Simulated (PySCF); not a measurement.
# LiH (SMILES [LiH]) at HF/3-21G

What is the energy change on altering one bond length of LiH at HF/3-21G? Input form: a Python script.

The calculation is run with PySCF 2.14.0.

6 further runs of the same task are left out: 3 that didn't finish, 3 set aside as unsound or not needed.

**What is known from experiment.**

Lithium hydride, LiH, free molecule: measured properties

For the X ¹Σ⁺ ground state, reference works give an equilibrium bond length of 1.596 Å [7], with 1.59535 Å [9] and 1.60 Å [10] as further compiled values. The harmonic wavenumber ω_e is 1405.6 cm⁻¹ [7] or 1405.7 cm⁻¹ [6], and the rotational constant B_e is 7.514 cm⁻¹ [7]. Taken with the bond length, this B_e fits ⁷LiH. A rotational constant given simply as B, 7.51 cm⁻¹ [8], matches B_e and not the slightly smaller constant of the vibrational ground level.

The compiled dipole moments are 5.884 D [11], 5.88 D [10] and −5.882 D [12]. The last follows a convention in which a positive sign would put the negative charge on lithium [12], so its minus sign means Li⁺H⁻.

Three lines of the A ¹Σ⁺ – X ¹Σ⁺ system of ⁷LiH were measured by laser-induced fluorescence in a cold supersonic beam, with lithium supplied by laser ablation [5]. From v″ = 0 to v′ = 3, R(0) lies at 805798.1 GHz and R(1) at 805702.4 GHz; from v″ = 1 to v′ = 6, R(0) lies at 797837.6 GHz [5]. The wavemeter's absolute accuracy was ±0.6 GHz, and the frequencies agree with earlier tabulated ones or, for untabulated lines, with values from Dunham coefficients [5]. Each is a transition between single rovibrational levels, to be compared with a calculated level difference and not with a vertical excitation energy.

The compiled energy for dissociation into gaseous atoms is 56 kcal/mol at 0 K [3], and the bond enthalpy at 298 K is 56.91 ± 0.01 kcal/mol [1]. The zero-point energy, about 2 kcal/mol, has to be added to the 0 K value before it is compared with a calculated well depth. The standard enthalpy of formation of the gas is 139.2 kJ/mol [15], which is consistent with the 298 K bond enthalpy.

The compiled electron affinity is 0.342 ± 0.012 eV [4]. Two further compiled values belong to the deuterated molecule, LiD: a first ionization energy of 7.7 ± 0.1 eV [13], and a quadrupole coupling eqQ at the deuteron of 0.033 ± 0.001 MHz, from molecular beam resonance [14]. The isotope shift of the ionization energy is well below the quoted uncertainty.

One compiled dissociation energy, 2.43 eV, is labelled as a room-temperature value [2]. The label is doubtful, since the figure matches the 0 K energy and falls below the 298 K enthalpy.

Sources

[1] a printed reference work, on ionic radii and diatomic bond strengths tables
[2] a printed reference work, on covalent bonding in s-state diatomic molecules
[3] a printed reference work, on heats of formation and dissociation energies
[4] a printed reference work, on electron affinities of molecules and radicals
[5] "A supersonic beam of cold lithium hydride molecules" (2006, arXiv:physics/0612163)
[6] a printed reference work, on ab initio calculations of small molecule properties
[7] a printed reference work, on spectroscopic constants of diatomic molecules
[8] a printed reference work, on rotational energy levels and spectroscopy of linear molecules
[9] a printed reference work, on spectroscopic constants of diatomic molecules
[10] a printed reference work, on bond lengths and dipole moments of small molecules
[11] a printed reference work, on electric dipole moments of small molecules
[12] a printed reference work, on semiempirical orbital calculations compared with observed diatomic molecules
[13] a printed reference work, on gas-phase ionization energies and ion formation enthalpies
[14] a printed reference work, on hyperfine interactions from molecular beam resonance spectroscopy
[15] a printed reference work, on thermodynamic formation data for lead, lithium, magnesium compounds

This is context; the session makes no direct comparison.

### 1 The structure to begin with

LiH has 2 atoms, charge 0, and is taken as a singlet. As SMILES, `[LiH]`. The bond length is the measured one.

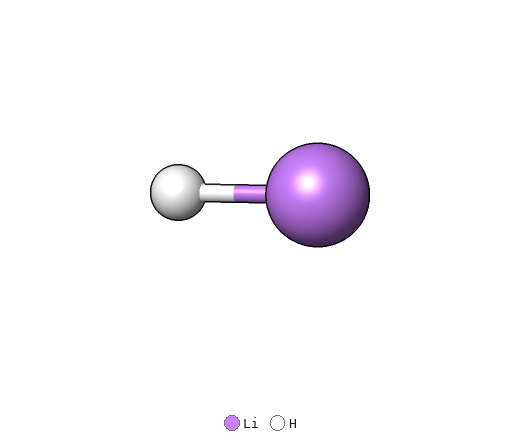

Viewed from a chosen angle; lithium purple, hydrogen white.

### 2 The energy at HF/3-21G

job.py

```python
from pyscf import gto, scf

mol = gto.M(
    atom='''
Li   0.000000   0.000000   0.000000
H    0.000000   0.000000   1.595700
''',
    basis='3-21g',
    verbose=4,
    charge=0,
    max_memory=1860,
)

mf = scf.RHF(mol)
mf.conv_tol = 1e-10
mf.kernel()
if not mf.converged:
    mf = mf.newton().run(mf.mo_coeff, mf.mo_occ)

etot = mf.e_tot
print(f'total energy: {etot:.8f} hartree')
```

Command:

```sh
$ OMP_NUM_THREADS=1 python job.py
```

Log:

```text
PySCF version 2.14.0

[INPUT] num. atoms = 2
[INPUT] num. electrons = 4
[INPUT] charge = 0
[INPUT] spin (= nelec alpha-beta = 2S) = 0
[INPUT] symmetry False subgroup None
[INPUT] Mole.unit = angstrom
[INPUT] Symbol           X                Y                Z      unit          X                Y                Z       unit  Magmom
[INPUT]  1 Li     0.000000000000   0.000000000000   0.000000000000 AA    0.000000000000   0.000000000000   0.000000000000 Bohr   0.0
[INPUT]  2 H      0.000000000000   0.000000000000   1.595700000000 AA    0.000000000000   0.000000000000   3.015435976968 Bohr   0.0

nuclear repulsion = 0.99488101319797
number of shells = 7
number of NR pGTOs = 18
number of NR cGTOs = 11
basis = 3-21g
ecp = {}

******** <class 'pyscf.scf.hf.RHF'> ********
method = RHF
initial guess = minao
damping factor = 0
level_shift factor = 0
DIIS = <class 'pyscf.scf.diis.CDIIS'>
diis_start_cycle = 1
diis_space = 8
diis_damp = 0
SCF conv_tol = 1e-10
SCF conv_tol_grad = None
SCF max_cycles = 50
direct_scf = True
direct_scf_tol = 1e-13
Set gradient conv threshold to 1e-05
Initial guess from minao.
init E= -7.6918283478231
  HOMO = -0.298225572707686  LUMO = -0.0270297373424102  gap/eV = 7.37961
cycle= 1 E= -7.92250750987983  delta_E= -0.231  |g|= 0.105  |ddm|= 0.709
  HOMO = -0.286657202391728  LUMO = 0.00162347360158988  gap/eV = 7.84452
cycle= 2 E= -7.92899117069942  delta_E= -0.00648  |g|= 0.0188  |ddm|= 0.179
  HOMO = -0.301170948354634  LUMO = 0.00340614316470234  gap/eV = 8.28796
cycle= 3 E= -7.92949902533397  delta_E= -0.000508  |g|= 0.00599  |ddm|= 0.0565
  HOMO = -0.299350149092829  LUMO = 0.00362010526042944  gap/eV = 8.24424
cycle= 4 E= -7.92959093799454  delta_E= -9.19e-05  |g|= 0.00121  |ddm|= 0.0249
  HOMO = -0.298925590744614  LUMO = 0.00335559673499053  gap/eV = 8.22549
cycle= 5 E= -7.92959461050278  delta_E= -3.67e-06  |g|= 5.18e-05  |ddm|= 0.0051
  HOMO = -0.298908539014137  LUMO = 0.00335635329563799  gap/eV = 8.22505
cycle= 6 E= -7.92959461485719  delta_E= -4.35e-09  |g|= 1.19e-05  |ddm|= 0.000203
  HOMO = -0.29892053974725  LUMO = 0.00335337813962155  gap/eV = 8.22529
cycle= 7 E= -7.92959461501752  delta_E= -1.6e-10  |g|= 7.67e-07  |ddm|= 5.13e-05
  HOMO = -0.29892027123898  LUMO = 0.00335344262566917  gap/eV = 8.22529
cycle= 8 E= -7.92959461501822  delta_E= -7.03e-13  |g|= 4.74e-08  |ddm|= 2.33e-06
  HOMO = -0.298920287846326  LUMO = 0.00335344276625782  gap/eV = 8.22529
Extra cycle  E= -7.92959461501823  delta_E= -7.11e-15  |g|= 1.14e-08  |ddm|= 1.33e-07
converged SCF energy = -7.92959461501823
total energy: -7.92959462 hartree
```

Wall time 0.62 s (1 thread of Arm Neoverse V1, shared host); peak memory 0.1 GiB.

### 3 The distorted shape, same level

input.py

```python
from pyscf import gto

mol = gto.M(
    atom='Li 0.000000 0.000000 -1.276600; H 0.000000 0.000000 1.595700',
    basis='3-21g',
    verbose=3,
    spin=0,
    max_memory=1860,
)

mf = mol.RHF()
mf.conv_tol = 1e-10
mf.kernel()
if not mf.converged:
    mf = mf.newton().run(mf.mo_coeff, mf.mo_occ)

etot = mf.e_tot
print('E = %.10f Eh' % etot)
```

Command:

```sh
$ OMP_NUM_THREADS=1 python input.py
```

Log:

```text
converged SCF energy = -7.86513818419705
E = -7.8651381842 Eh
```

It took 0.76 s on 1 thread of Arm Neoverse V1, shared host; peak memory 0.12 GiB.

### 4 Outcome

Level: HF/3-21G.

| quantity | value |
| --- | --- |
| first shape: total energy | -7.92959 Eh |
| first shape: dipole moment | 5.89 D |
| first shape: HOMO energy | -8.13 eV |
| first shape: LUMO energy | 0.09 eV |
| first shape: HOMO–LUMO gap | 8.23 eV |
| distorted shape: total energy | -7.86514 Eh |
| distorted shape: dipole moment | 8.86 D |
| distorted shape: HOMO energy | -6.41 eV |
| distorted shape: LUMO energy | -0.68 eV |
| distorted shape: HOMO–LUMO gap | 5.74 eV |
| energy change with the Li1–H2 bond stretched from 1.596 to 2.872 Å | 1.754 eV |

One bond (distorted shape) is far stretched, which a spin-restricted single reference describes badly; a broken-symmetry solution may lie lower. With the Li1–H2 bond stretched from 1.596 to 2.872 Å the energy rises by 1.75 eV (40 kcal/mol). The first shape isn't relaxed at this level, so the change isn't measured from a minimum. A restricted reference can't describe the breaking bond well at this length.
